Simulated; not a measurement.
# SiF2: geometry and vibrations

The task is to find a stationary geometry of SiF2, check the end point by its vibrations and derive ideal-gas thermochemistry, and look at its orbitals and charge.

Program: an electronic-structure code, Gaussian basis. Level of theory: RKS PBE0-D4/def2-TZVP. These are calculated values, not measurements.

The runs, in order: relaxation at PBE0-D4/def2-TZVP; harmonic vibrations at the same level; a single point in def2-TZVPP for the fields.

**Measured values to compare with.**

The species is the free difluorosilylene molecule, with a singlet ground state, X ¹A₁. All values are taken from reference works.

Geometry offers the most direct comparison. Microwave spectroscopy gives an equilibrium Si–F distance of 1.590 Å and an equilibrium F–Si–F angle of 100.8° [5], which correspond to the minimum of a calculated potential surface. The effective r₀ angle is 101.0° [4]. The rotational constants A₀ = 1.021, B₀ = 0.294 and C₀ = 0.228 cm⁻¹ [4] belong to the ground vibrational level, so constants computed from a static geometry differ from them by vibrational averaging.

For the gas, the symmetric stretch is given as 853 cm⁻¹ and the bend as 344 cm⁻¹ [3]. A second compilation puts the bend at 345 cm⁻¹, listed with matrix data but possibly from gas-phase work, and the symmetric and antisymmetric stretches of the matrix-isolated molecule at 851.5 and 864.6 cm⁻¹ [2]. These are observed fundamentals. Harmonic frequencies should lie above them, by roughly 10 cm⁻¹ for the stretches and less for the bend. The matrix values also contain a shift due to the host, which a calculation on the free molecule leaves out.

The electric dipole moment of the singlet is 1.23 ± 0.02 D [1].

Two excited states have r₀ structures from electronic spectroscopy. The triplet ³B₁ has a bond length of 1.586 Å and an angle of 113.1°, and the singlet ¹B₁ has 1.601 Å and 115.9° [3]. The origin T₀₀ of the triplet lies 26319.478 cm⁻¹ above the ground state [3]. It connects the lowest vibrational levels of the two states, so its counterpart is the adiabatic energy difference corrected for the change in zero-point energy, not the vertical excitation energy. The singlet A ¹B₁ is excited from the ground state at 225 nm in laser-induced fluorescence on fluorine-containing plasmas [6]. That wavelength marks a vibronic transition and is likewise no measure of the vertical energy.

The enthalpy of formation is much less settled. The values for the gas are −638 ± 6 kJ/mol at 298 K [9], −619 ± 17 kJ/mol from tensimetric work [7], −587.85 kJ/mol [8] and −582 kJ/mol from transpiration measurements [7]. The first two agree within their uncertainties. The last two are older values and carry less weight. With 56 kJ/mol between the extremes, the set can expose a gross error in a computed enthalpy but cannot rank good methods.

The first ionisation energy of 11.29 ± 0.1 eV, from retarding-potential-difference electron impact [10], is an old threshold. Later values are lower, near 10.8 eV, and it is a poor target for calculation.

Sources

[1] a printed reference work, on gas-phase electric dipole moments of inorganic molecules
[2] a printed reference work, on vibrational frequencies of triatomic metal halides
[3] a printed reference work, on spectroscopy of triatomic heavy carbene analogs
[4] a printed reference work, on rotational constants and geometry of small molecules
[5] a printed reference work, on gas-phase molecular structures of inorganic molecules
[6] a printed reference work, on laser-induced fluorescence detection of plasma species
[7] a printed reference work, on structures and heats of formation of silylenes
[8] a printed reference work, on thermochemical and exergy tables of inorganic chemicals
[9] a printed reference work, on enthalpies of formation of free radicals
[10] a printed reference work, on ionization and appearance potentials of silicon compounds

The values used for the comparison:

From “Spectroscopic Identification of Trifluorosilylphosphinidene and Isomeric Phosphasilene and Silicon Trifluorophosphine Complex”, 2024, pmc:11040725, for molecules in a matrix of F2Si: vibrational band 864.6 cm⁻¹.

From a printed reference work, data compilation, for the gas of F2Si: dipole moment 1.23 D.

How close the calculation comes is told below.

## (1) Starting geometry

SMILES `F[Si]F`, 3 atoms, charge 0, spin multiplicity 1.

Atoms are counted from 1 here; the program's logs count them from 0.

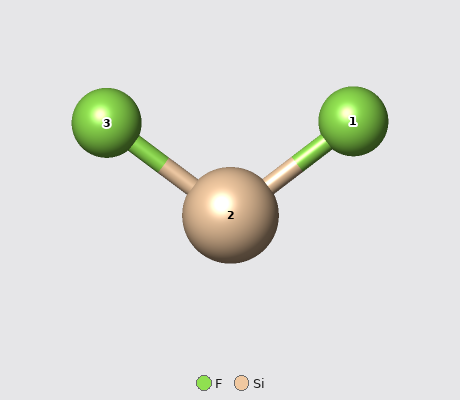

Start geometry, drawn with fluorine green, silicon light orange; atoms are numbered from 1 in the order of the file.

The start is a GFN2-xTB geometry.

## (2) Relaxation at PBE0-D4/def2-TZVP

Input file in.yaml:

```yaml
crystal:
  periodic: [false, false, false]
  atoms:
    - {symbol: F, position_ang: [0.147350, 1.312470, 0.226290]}
    - {symbol: Si, position_ang: [-0.571360, -0.044410, -0.316990]}
    - {symbol: F, position_ang: [0.424010, -1.268050, 0.090700]}
basis:
  gaussian: {orbitals: def2-TZVP}
hamiltonian: {xc: pbe0, dispersion: d4}
relax: {f_tol: 0.005, max_steps: 150}
```

Run with:

```
> dft run in.yaml --threads 2 --pin off --events-out ev --progress --plain --max-ram 32768MiB --backend cpu
```

Output (excerpt; [...] marks lines left out):

```text
Functional definition: PBE0
  name "PBE0"
  cite "Adamo & Barone, J. Chem. Phys. 110, 6158 (1999) doi:10.1063/1.478522"
  cite "Perdew, Burke & Ernzerhof, Phys. Rev. Lett. 77, 3865 (1996) doi:10.1103/PhysRevLett.77.3865"
  parent pbe
[...]
580 factors; their error is unknown
[...]
mean field -13307.95155006 eV, -489.0581990112 hartree, gradient 3.7e-5 eV, S^2 0.000000; 0 other end points of the search recorded, 0 dependent functions left out
[...]
reference -13307.95156803 eV, -489.0581996715 hartree; 16, 16 occupied and 83, 83 virtual orbitals, 580 factors
relax step   1: F+E_penalty+E_count = -13307.98120269 eV  Δ(F+E_penalty+E_count) = +0.000e0 eV  max|allowed force component| = 9.245e-1 eV/Å  Δτ_max = 0.0000 Å  (24 SCF iters, accepted)
[...]
relax step   3: F+E_penalty+E_count = -13308.03415881 eV  Δ(F+E_penalty+E_count) = -1.836e-2 eV  max|allowed force component| = 7.709e-2 eV/Å  Δτ_max = 0.0404 Å  (26 SCF iters, accepted)
[...]
relax step   4: F+E_penalty+E_count = -13308.03431433 eV  Δ(F+E_penalty+E_count) = -1.555e-4 eV  max|allowed force component| = 1.571e-3 eV/Å  Δτ_max = 0.0018 Å  (27 SCF iters, accepted)
580 factors; their error is unknown
mean field -13308.00449290 eV, -489.0601446245 hartree, gradient 2.1e-5 eV, S^2 0.000000; 1 other end points of the search recorded, 0 dependent functions left out
[...]
reference -13308.00451090 eV, -489.0601452863 hartree; 16, 16 occupied and 83, 83 virtual orbitals, 580 factors
Total energy: -13308.03433234 eV, -489.0612412038 hartree
Atom 0 at     0.166332     1.246764     0.229357 Å, force    -0.000356    -0.001571    -0.000369 eV/Å
Atom 1 at    -0.594911    -0.046399    -0.330074 Å, force     0.001044     0.000076     0.000579 eV/Å
Atom 2 at     0.428580    -1.200354     0.100717 Å, force    -0.000688     0.001495    -0.000210 eV/Å
Dipole moment:    -0.197391    -0.015396    -0.109518 e Å
```

Wall time 6 s (2 threads, shared host).

The steps of the relaxation:

```csv
step,energy from step 1 (eV),largest force component (eV/Å)
1,0.0000,0.9245
2,-0.0346,0.5804
3,-0.0530,0.0771
4,-0.0531,0.0016
```

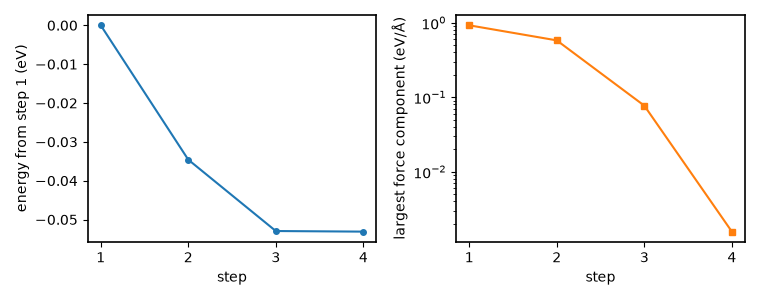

Energy and largest force along the relaxation.

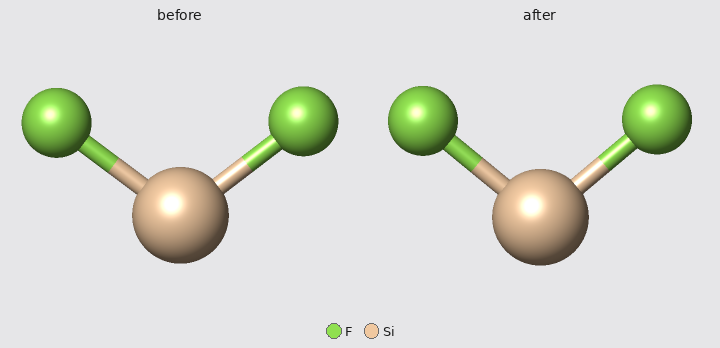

The geometry before (left) and after (right).

Distances of close pairs at the start and the end, largest changes first:

```csv
bond,before (Å),after (Å),change (Å)
Si2–F3,1.629,1.601,-0.028
F1–Si2,1.629,1.601,-0.027
```

Mulliken charges of the relaxed molecule (report file):

```csv
atom,value (e)
F1,-0.27
Si2,0.54
F3,-0.27
```

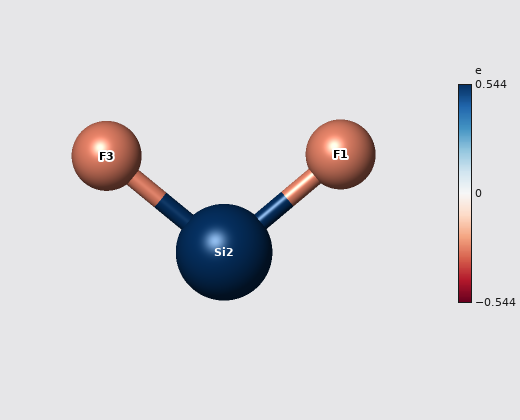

Mulliken charges of the relaxed molecule (report file), as colours on the atoms.

## (3) Vibrations by finite differences

Input file in.yaml:

```yaml
crystal:
  periodic: [false, false, false]
  atoms:
    - {symbol: F, position_ang: [0.166332, 1.246764, 0.229357]}
    - {symbol: Si, position_ang: [-0.594911, -0.046399, -0.330074]}
    - {symbol: F, position_ang: [0.428580, -1.200354, 0.100717]}
basis:
  gaussian: {orbitals: def2-TZVP}
hamiltonian: {xc: pbe0, dispersion: d4}
phonons: {temperatures: {t_min: 298.15, t_max: 900, t_step: 200}}
```

Launched as before.

Output (excerpt; [...] marks lines left out):

```text
Functional definition: PBE0
  name "PBE0"
  cite "Adamo & Barone, J. Chem. Phys. 110, 6158 (1999) doi:10.1063/1.478522"
  cite "Perdew, Burke & Ernzerhof, Phys. Rev. Lett. 77, 3865 (1996) doi:10.1103/PhysRevLett.77.3865"
  parent pbe
[...]
580 factors; their error is unknown
[...]
mean field -13308.00449290 eV, -489.0601446245 hartree, gradient 5.5e-5 eV, S^2 0.000000; 0 other end points of the search recorded, 0 dependent functions left out
[...]
reference -13308.00451090 eV, -489.0601452862 hartree; 16, 16 occupied and 83, 83 virtual orbitals, 580 factors
[...]
580 factors; their error is unknown
[...]
mean field -13308.00445551 eV, -489.0601432505 hartree, gradient 1.3e-6 eV, S^2 0.000000; 0 other end points of the search recorded, 0 dependent functions left out
[...]
reference -13308.00447352 eV, -489.0601439123 hartree; 16, 16 occupied and 83, 83 virtual orbitals, 580 factors
[...]
mean field -13308.00442504 eV, -489.0601421309 hartree, gradient 1.3e-6 eV, S^2 0.000000; 0 other end points of the search recorded, 0 dependent functions left out
[...]
reference -13308.00444305 eV, -489.0601427926 hartree; 16, 16 occupied and 83, 83 virtual orbitals, 580 factors
[...]
580 factors; their error is unknown
mean field -13308.00442415 eV, -489.0601420982 hartree, gradient 1.3e-6 eV, S^2 0.000000; 0 other end points of the search recorded, 0 dependent functions left out
[...]
reference -13308.00444216 eV, -489.0601427600 hartree; 16, 16 occupied and 83, 83 virtual orbitals, 580 factors
Total energy: -13308.03433234 eV, -489.0612412038 hartree
Atom 0 at     0.166332     1.246764     0.229357 Å, force    -0.000363    -0.001581    -0.000374 eV/Å
Atom 1 at    -0.594911    -0.046399    -0.330074 Å, force     0.001056     0.000082     0.000586 eV/Å
Atom 2 at     0.428580    -1.200354     0.100717 Å, force    -0.000693     0.001499    -0.000212 eV/Å
Dipole moment:    -0.197392    -0.015397    -0.109519 e Å
Vibrations: 339.51 855.43 870.46 cm⁻¹, zero-point energy 0.128038 eV
```

It took 6.5 s on 2 threads, shared host.

Motions are named by where the mode's potential energy lies. The modes, unscaled (a negative number is an imaginary wavenumber):

```csv
mode,cm⁻¹,motion
1,340,bend
2,855,Si–F stretch
3,870,Si–F stretch
```

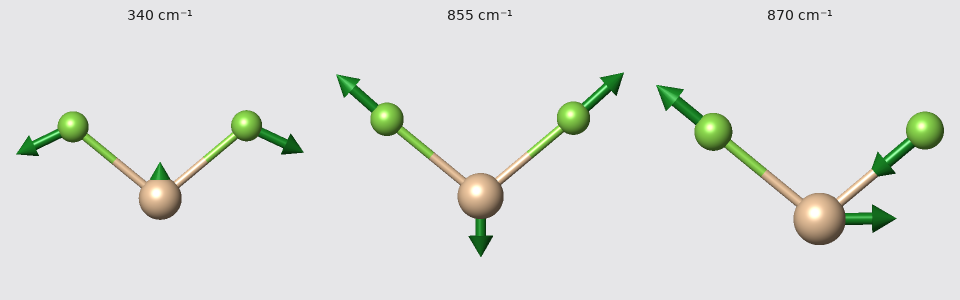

How the atoms move in 3 of the modes.

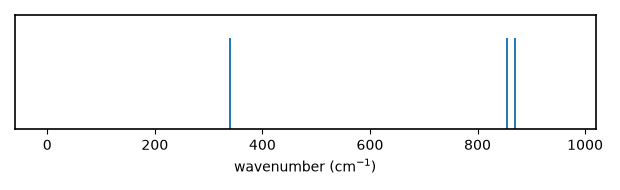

The harmonic wavenumbers as sticks (no intensities were computed).

From these modes and the moments of inertia (298.15 K, 1 bar, symmetry number 2):

```csv
term,value
zero-point energy,3.0 kcal/mol
H(298) − E,5.6 kcal/mol
"entropy, translation",161.1 J/(mol K)
"entropy, rotation",89.3 J/(mol K)
"entropy, vibration",6.4 J/(mol K)
"entropy, total",256.9 J/(mol K)
```

## (4) Orbitals, density and potential

Changes to in.yaml since step 3:

```diff
@@ -7,4 +7,4 @@
 basis:
-  gaussian: {orbitals: def2-TZVP}
+  gaussian: {orbitals: def2-TZVPP}
 hamiltonian: {xc: pbe0, dispersion: d4}
-phonons: {temperatures: {t_min: 298.15, t_max: 900, t_step: 200}}
+output: {orbitals: {seedname: orbitals}}
```

Launched as before.

Output:

```text
Functional definition: PBE0
  name "PBE0"
  cite "Adamo & Barone, J. Chem. Phys. 110, 6158 (1999) doi:10.1063/1.478522"
  cite "Perdew, Burke & Ernzerhof, Phys. Rev. Lett. 77, 3865 (1996) doi:10.1103/PhysRevLett.77.3865"
  parent pbe
  parameter a = 0.25
  parameter kappa = 0.804
  parameter beta = 0.06672455060314922
  exchange = (1 - a)*pbe_x(kappa = kappa, mu = beta*pi^2/3) + a*exact_x
  correlation = pbe_c(beta = beta)
603 factors; their error is unknown
mean field evaluation 1: about -13305.0558 eV, gradient 4.6e1 eV
mean field evaluation 2: about -13299.1906 eV, gradient 8.0e1 eV
mean field evaluation 4: about -13307.9683 eV, gradient 6.1e-1 eV
mean field evaluation 8: about -13308.0089 eV, gradient 3.4e-3 eV
mean field -13308.00890073 eV, -489.0603066094 hartree, gradient 5.5e-5 eV, S^2 0.000000; 0 other end points of the search recorded, 0 dependent functions left out
reference -13308.00891873 eV, -489.0603072708 hartree; 16, 16 occupied and 88, 88 virtual orbitals, 603 factors
Total energy: -13308.03874016 eV, -489.0614031884 hartree
```

Wall time 0.91 s (2 threads, shared host).

Orbitals, density, ELF and potential are computed afterwards from the orbital file.

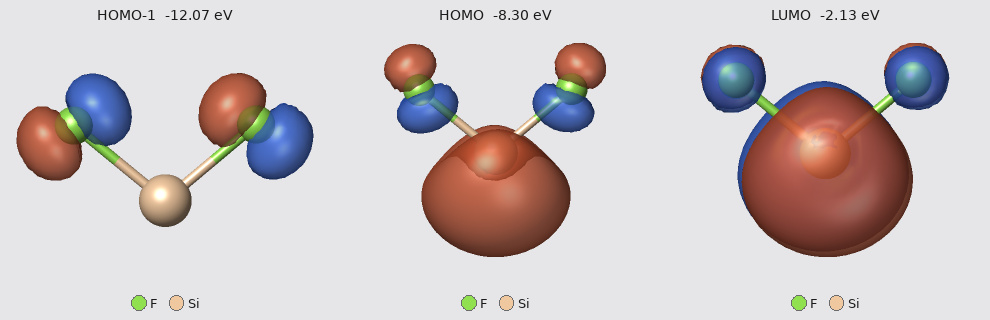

Frontier orbitals at PBE0-D4/def2-TZVPP; each surface holds 70 % of the orbital's density, blue and red mark the sign.

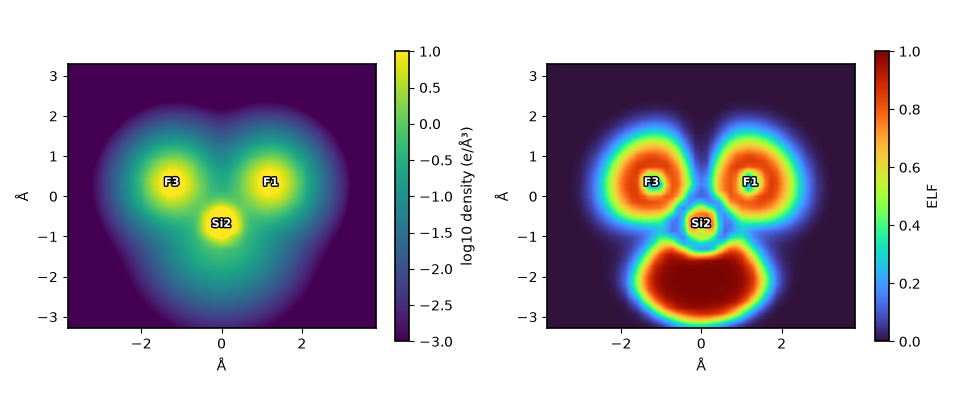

Density (left) and ELF (right) in a plane through or near 3 of the atoms.

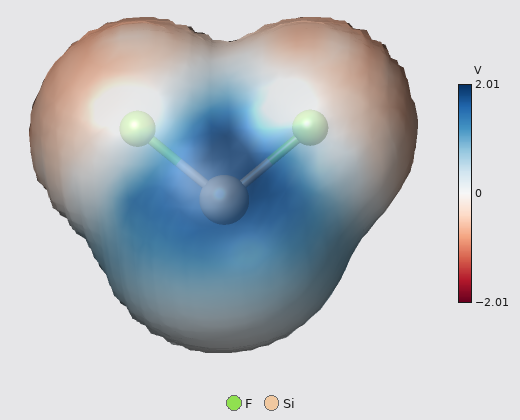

The potential that a unit positive charge feels on the 0.002 e/bohr³ surface, from the 1st to the 99th percentile, from -0.73 V near F3 to 2.01 V near Si2.

## (5) Outcome

| quantity | value |
| --- | --- |
| point group | C2v |
| steps | 4 |
| shift from the start (rms) | 0.058 Å |
| total energy | -13308.0343 eV |
| dispersion term | -30 meV |
| dipole moment | 1.09 D |
| lowest, highest wavenumber | 340, 870 cm⁻¹ |
| zero-point energy | 3.0 kcal/mol |
| entropy at 298.15 K | 256.9 J/(mol K) |
| HOMO, LUMO | -8.30, -2.13 eV |

The relaxed geometry lies 0.06 Å (rms) from the start; the bond that changed most is Si2–F3, from 1.629 to 1.601 Å. No mode is imaginary: a true minimum at this level. The stiffest mode, 870 cm⁻¹, is an Si–F stretch. The largest Mulliken charge, +0.54 e, sits on Si2. The HOMO lies mostly on Si2 77 %; F1, F3 about 11 % each and the LUMO on Si2 79 %; F1, F3 about 11 % each.

Measured bands beside the harmonic value that lies nearest after scaling by 0.96 (printed unscaled): 864.6 cm⁻¹ (molecule matrix; quoted in “Spectroscopic Identification of Trifluorosilylphosphinidene and Isomeric Phosphasilene and Silicon Trifluorophosphine Complex”, 2024, pmc:11040725), calculated 870 cm⁻¹. The calculated value lies +0.7 % away; anharmonicity is left out, and bands are matched by nearness alone, so a match can be wrong and a large miss can look smaller than it is. Of 2 measured bands 1 are shown: one to each calculated mode, the highest modes.

Measured value: 1.23 D (a printed reference work, data compilation); the calculated dipole, 1.09 D, differs by -0.14 D.
